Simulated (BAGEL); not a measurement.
**MRCI(4,5)/def2-TZVPPD (density fitting with cc-pvqz-jkfit) run of BH (SMILES [BH])**

What is the vertical singlet–triplet gap of BH at MRCI(4,5)/def2-TZVPPD (density fitting with cc-pvqz-jkfit)? 

The results are computed with BAGEL 1.2.2.

2 further runs of the same task are left out: 2 set aside as unsound or not needed.

**What is known from experiment.**

The sharpest test is rotational. For ¹¹BH in its ground state, X¹Σ⁺ (v=0), the J=1–0 transition lies at 708309.211 MHz with hyperfine structure removed, uncertain by 9 kHz [5]. It was measured by millimetre-wave spectroscopy with fluorescence detection, in a supersonic beam made by photodissociating diborane in argon [5]. The frequency is close to 2B₀, not B₀ itself.

The same work gives ground-state ¹¹B constants: a quadrupole coupling eq₀Q of −6.43 ± 0.05 MHz and a nuclear spin-rotation constant of 0.410 ± 0.005 MHz [5]. Both test a calculation to about 1%.

Constants for the excited A¹Π (v=0) state come from fitting six components to the optical R(0) line [5] and are much coarser. The ¹¹B quadrupole couplings are eq₀Q = 30 ± 6 MHz and eq₂Q = −27 ± 6 MHz [5], good only for a rough comparison, and the sign and size of eq₂Q depend on the convention used to define it. The nuclear spin–electron orbital constants are 108 ± 11 MHz for ¹¹B and 36 ± 5 MHz for ¹H [5].

Reference works give a bond length of 1.232 Å [4] or 1.233 Å [6], and a harmonic frequency ωₑ of 2366.9 cm⁻¹ [4]. The latter compares directly with a computed harmonic frequency, not with an observed fundamental.

The compiled thermochemistry is looser. The standard enthalpy of formation of the gas is given as 443 ± 8 kJ/mol [1]; an older figure is 449.61 kJ/mol at 298 K [2, 3], with 446.4 kJ/mol at 0 K [3]. The older 298 K figure falls within the uncertainty of the first, so these values cannot separate methods that differ by a few kJ/mol.

The compiled bond enthalpy at 298 K is 79 ± 1 kcal/mol [7], and the atomization energy is 79.1 kcal/mol [8]. Both are old and appear low, since later work gives about 82 kcal/mol.

Zero-point motion, absent from a static calculation, lowers the dissociation energy by roughly 3 kcal/mol and the rotational frequency by roughly 2%.

Sources

[1] a printed reference work, on thermochemical and electrochemical data tables
[2] a printed reference work, on thermochemical data of aluminium and boron compounds
[3] a printed reference work, on gas-phase heats of formation of small molecules
[4] a printed reference work, on ab initio calculations of small molecule properties
[5] "Vibrational branching ratios and hyperfine structure of $^{11}$BH and its suitability for laser cooling" (2014, arXiv:1404.6174)
[6] a printed reference work, on bond force constants and lengths of diatomic molecules
[7] a printed reference work, on ionic radii and diatomic bond strengths tables
[8] a printed reference work, on bond energies and atomization of binary compounds

The runs below aren't set against these values.

## 1. Starting point

BH: 2 atoms, total charge 0, spin state singlet. SMILES: `[BH]`. Geometry: the measured bond length.

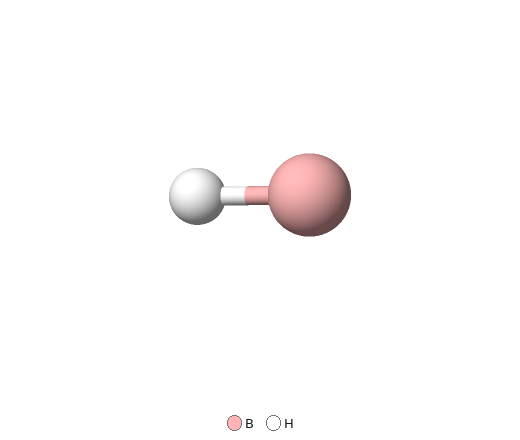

Viewed from a chosen angle; boron pink, hydrogen white.

## 2. A single-point energy at MRCI(4,5)/def2-TZVPPD (density fitting with cc-pvqz-jkfit)

The input, job.json:

```json
{ "bagel": [

{
  "title": "molecule",
  "basis": "def2-tzvppd.json",
  "df_basis": "cc-pvqz-jkfit",
  "angstrom": true,
  "geometry": [
    { "atom": "B", "xyz": [       0.000000,       0.000000,       0.000000 ] },
    { "atom": "H", "xyz": [       0.000000,       0.000000,       1.232400 ] }
  ]
},

{ "title": "hf" },

{ "title": "casscf", "nstate": 1, "nact": 5, "nclosed": 1, "maxiter": 200, "natocc": true },

{ "title": "print", "file": "orbitals.molden", "orbitals": true },

{ "title": "smith", "method": "mrci", "ncore": 1 }

]}
```

The basis set def2-TZVPPD is read from a file made from the Basis Set Exchange's data (not shown).

Launch:

```bash
$ BAGEL_NUM_THREADS=1 BAGEL job.json > job.out
```

Log:

```text
* using 1 threads per process

  ===============================================================
  ===============================================================

  *** Geometry ***

  { "atom" : "B", "xyz" : [      0.000000,      0.000000,      0.000000 ] },
  { "atom" : "H", "xyz" : [      0.000000,      0.000000,      2.328898 ] },

  Number of auxiliary basis functions:      157

  Since a DF basis is specified, we compute 2- and 3-index integrals:
    o Being stored without compression. Storage requirement is 0.004 GB

  Number of basis functions:       54
  Number of electrons      :        6

    * METHOD: MOLECULE                             0.02

  *** RHF ***

  === Nuclear Repulsion ===
     2.1469377259

      * DIIS with orbital gradients will be used.

  === RHF iteration (def2-tzvppd.json) ===
      0        -25.10782434          0.01007878           0.00
      1        -25.12762030          0.00301857           0.00
      2        -25.13025823          0.00065080           0.00
      3        -25.13043243          0.00012073           0.00
      4        -25.13044078          0.00001253           0.00
      5        -25.13044089          0.00000229           0.00
      6        -25.13044089          0.00000025           0.00
      7        -25.13044089          0.00000004           0.00
      8        -25.13044089          0.00000001           0.00
    * SCF iteration converged.

    * Permanent dipole moment:
           (   -0.000000,    -0.000000,    -0.687044) a.u.

    * METHOD: HF                                   0.04

  ---------------------------
      CASSCF calculation
  ---------------------------

    * nstate   :      1
    * nclosed  :      1
    * nact     :      5
    * nvirt    :     48
  === CASSCF iteration (def2-tzvppd.json) ===

    * Using the second-order algorithm

      0  0       -25.14030382     2.36e-03      0.00

      1  0       -25.16966812     2.96e-03      0.02

      2  0       -25.17131432     4.72e-04      0.02

      3  0       -25.17228337     4.97e-04      0.03

      4  0       -25.17964172     1.52e-03      0.02

      5  0       -25.18557223     1.52e-03      0.02

      6  0       -25.18587185     2.64e-04      0.02

      7  0       -25.18588086     5.51e-05      0.03

      8  0       -25.18588126     1.22e-05      0.03

      9  0       -25.18588129     2.74e-06      0.03

     10  0       -25.18588129     6.22e-07      0.03

     11  0       -25.18588129     1.42e-07      0.03

     12  0       -25.18588129     3.23e-08      0.02

     13  0       -25.18588129     7.35e-09      0.02

    * Second-order optimization converged. *

     guess   0:   closed 11...                open .....

  === FCI iteration ===

      0  0       -25.12949954     2.15e-02      0.00
      1  0       -25.18229547     6.90e-03      0.00
      2  0       -25.18582285     9.47e-04      0.00
      3  0       -25.18587945     1.45e-04      0.00
      4  0       -25.18588124     2.23e-05      0.00
      5  0       -25.18588129     3.29e-06      0.00
      6  0       -25.18588129     3.09e-07      0.00
      7  0       -25.18588129     2.67e-08      0.00
      8  0       -25.18588129     2.10e-09      0.00
      9  0       -25.18588129     2.18e-10      0.00
     10  0 *     -25.18588129     5.36e-12      0.00

     * ci vector, state   0, <S^2> = 0.0000
       22...     0.9561594463
       2..2.    -0.1947649388
       2.2..    -0.1947649388
       .2..2    -0.0880676430

    * METHOD: CASSCF                               0.33

    * METHOD: PRINT                                0.01

  === SMITH program ===

    * freezing 1 orbital
    * XMS rotation is only appropriate for CASPT2, and will not be used with mrci

    * Approximate memory requirement for SMITH calulation per MPI process:
      o Storage requirement for T-amplitude, lambda, and residual is 0.00 GB
      o Storage requirement for MO integrals is 0.00 GB
    * Calculating and saving rdm4

    * Zeroth order energy : state  0       -1.7972554038

      ---- iteration ----

        0   0   -25.22795822     0.00881925      0.38
        1   0   -25.22997630     0.00187977      0.27
        2   0   -25.23011284     0.00059370      0.27
        3   0   -25.23012726     0.00020232      0.27
        4   0   -25.23012932     0.00007353      0.27
        5   0   -25.23012955     0.00002412      0.27
        6   0   -25.23012957     0.00000734      0.27
        7   0   -25.23012958     0.00000250      0.27
        8   0   -25.23012958     0.00000080      0.27

      -------------------

        0   0   -25.23119126     0.00000000      0.00

    * METHOD: SMITH                                2.70

  ===============================================================
```

It took 3.3 s on 1 thread of Arm Neoverse V1, shared host; peak memory 0.14 GiB.

## 3. The triplet

The input, input.json:

```json
{ "bagel" : [

{
  "title" : "molecule",
  "basis" : "def2-tzvppd.json",
  "df_basis" : "cc-pvqz-jkfit",
  "angstrom" : true,
  "geometry" : [
    { "atom" : "B", "xyz" : [    0.000000,    0.000000,    0.000000 ] },
    { "atom" : "H", "xyz" : [    0.000000,    0.000000,    1.232400 ] }
  ]
},
{ "title" : "hf" },
{ "title" : "casscf", "nstate" : 1, "nact" : 5, "nclosed" : 1, "nspin" : 2, "maxiter" : 200, "natocc" : true },
{ "title" : "print", "file" : "orbitals.molden", "orbitals" : true },
{ "title" : "smith", "method" : "mrci", "ncore" : 1 }

]}
```

The basis set def2-TZVPPD is read from a file made from the Basis Set Exchange's data (not shown).

Launch:

```bash
$ BAGEL_NUM_THREADS=1 BAGEL input.json > input.out
```

Log:

```text
* using 1 threads per process

  ===============================================================
  ===============================================================

  *** Geometry ***

  { "atom" : "B", "xyz" : [      0.000000,      0.000000,      0.000000 ] },
  { "atom" : "H", "xyz" : [      0.000000,      0.000000,      2.328898 ] },

  Number of auxiliary basis functions:      157

  Since a DF basis is specified, we compute 2- and 3-index integrals:
    o Being stored without compression. Storage requirement is 0.004 GB

  Number of basis functions:       54
  Number of electrons      :        6

    * METHOD: MOLECULE                             0.02

  *** RHF ***

  === Nuclear Repulsion ===
     2.1469377259

      * DIIS with orbital gradients will be used.

  === RHF iteration (def2-tzvppd.json) ===
      0        -25.10782434          0.01007878           0.00
      1        -25.12762030          0.00301857           0.00
      2        -25.13025823          0.00065080           0.00
      3        -25.13043243          0.00012073           0.00
      4        -25.13044078          0.00001253           0.00
      5        -25.13044089          0.00000229           0.00
      6        -25.13044089          0.00000025           0.00
      7        -25.13044089          0.00000004           0.00
      8        -25.13044089          0.00000001           0.00
    * SCF iteration converged.

    * Permanent dipole moment:
           (   -0.000000,    -0.000000,    -0.687044) a.u.

    * METHOD: HF                                   0.04

  ---------------------------
      CASSCF calculation
  ---------------------------

    * nstate   :      1
    * nclosed  :      1
    * nact     :      5
    * nvirt    :     48
  === CASSCF iteration (def2-tzvppd.json) ===

    * Using the second-order algorithm

      0  0       -25.05932169     1.91e-02      0.00

      1  0       -25.11668800     2.04e-03      0.02

      2  0       -25.12214147     8.26e-04      0.02

      3  0       -25.12508689     4.50e-04      0.02

      4  0       -25.13118445     1.65e-03      0.02

      5  0       -25.13804767     1.07e-03      0.02

      6  0       -25.13828455     1.20e-04      0.02

      7  0       -25.13829197     2.72e-05      0.02

      8  0       -25.13829254     1.03e-05      0.02

      9  0       -25.13829261     3.93e-06      0.02

     10  0       -25.13829262     1.46e-06      0.02

     11  0       -25.13829262     5.42e-07      0.02

     12  0       -25.13829262     2.01e-07      0.02

     13  0       -25.13829262     7.47e-08      0.02

     14  0       -25.13829262     2.80e-08      0.02

     15  0       -25.13829262     1.06e-08      0.02

     16  0       -25.13829262     4.07e-09      0.02

    * Second-order optimization converged. *

     guess   0:   closed 1....                open .11..

  === FCI iteration ===

      0  0       -25.11450571     2.60e-02      0.00
      1  0       -25.13819612     1.46e-03      0.00
      2  0       -25.13829035     1.87e-04      0.00
      3  0       -25.13829249     4.45e-05      0.00
      4  0       -25.13829262     8.31e-06      0.00
      5  0       -25.13829262     7.03e-07      0.00
      6  0       -25.13829262     1.17e-07      0.00
      7  0       -25.13829262     8.02e-09      0.00
      8  0       -25.13829262     8.32e-10      0.00
      9  0 *     -25.13829262     5.02e-11      0.00

     * ci vector, state   0, <S^2> = 2.0000
       2aa..     0.9912931846
       .aa2.    -0.0789567229
       .aa.2    -0.0746640263

    * METHOD: CASSCF                               0.36

    * METHOD: PRINT                                0.01

  === SMITH program ===

    * freezing 1 orbital
    * XMS rotation is only appropriate for CASPT2, and will not be used with mrci

    * Approximate memory requirement for SMITH calulation per MPI process:
      o Storage requirement for T-amplitude, lambda, and residual is 0.00 GB
      o Storage requirement for MO integrals is 0.00 GB
    * Calculating and saving rdm4

    * Zeroth order energy : state  0       -1.4255625419

      ---- iteration ----

        0   0   -25.17819249     0.00699260      0.43
        1   0   -25.18005391     0.00210625      0.27
        2   0   -25.18026844     0.00085666      0.27
        3   0   -25.18031198     0.00039785      0.27
        4   0   -25.18031934     0.00015017      0.27
        5   0   -25.18032054     0.00006005      0.28
        6   0   -25.18032070     0.00002806      0.28
        7   0   -25.18032074     0.00001127      0.28
        8   0   -25.18032074     0.00000397      0.28
    ** throwing out 1 trial vectors **
        9   0   -25.18032074     0.00000150      0.28
    ** throwing out 1 trial vectors **
       10   0   -25.18032074     0.00000053      0.27

      -------------------

        0   0   -25.18139590     0.00000000      0.00

    * METHOD: SMITH                                3.33

  ===============================================================
```

Wall time 3.9 s (1 thread of Arm Neoverse V1, shared host); peak memory 0.15 GiB.

## 4. What came out

At MRCI(4,5)/def2-TZVPPD (density fitting with cc-pvqz-jkfit), 1 core orbital frozen:

| quantity | value |
| --- | --- |
| singlet: total energy | -25.23013 Eh |
| triplet: total energy | -25.18032 Eh |
| vertical energy of the triplet above the singlet | 1.355 eV |

In words: At this shape the triplet lies 1.36 eV (131 kJ/mol) above the singlet. With the Davidson correction the energy (singlet) is -25.23119 Eh. With the Davidson correction the energy (triplet) is -25.18140 Eh.
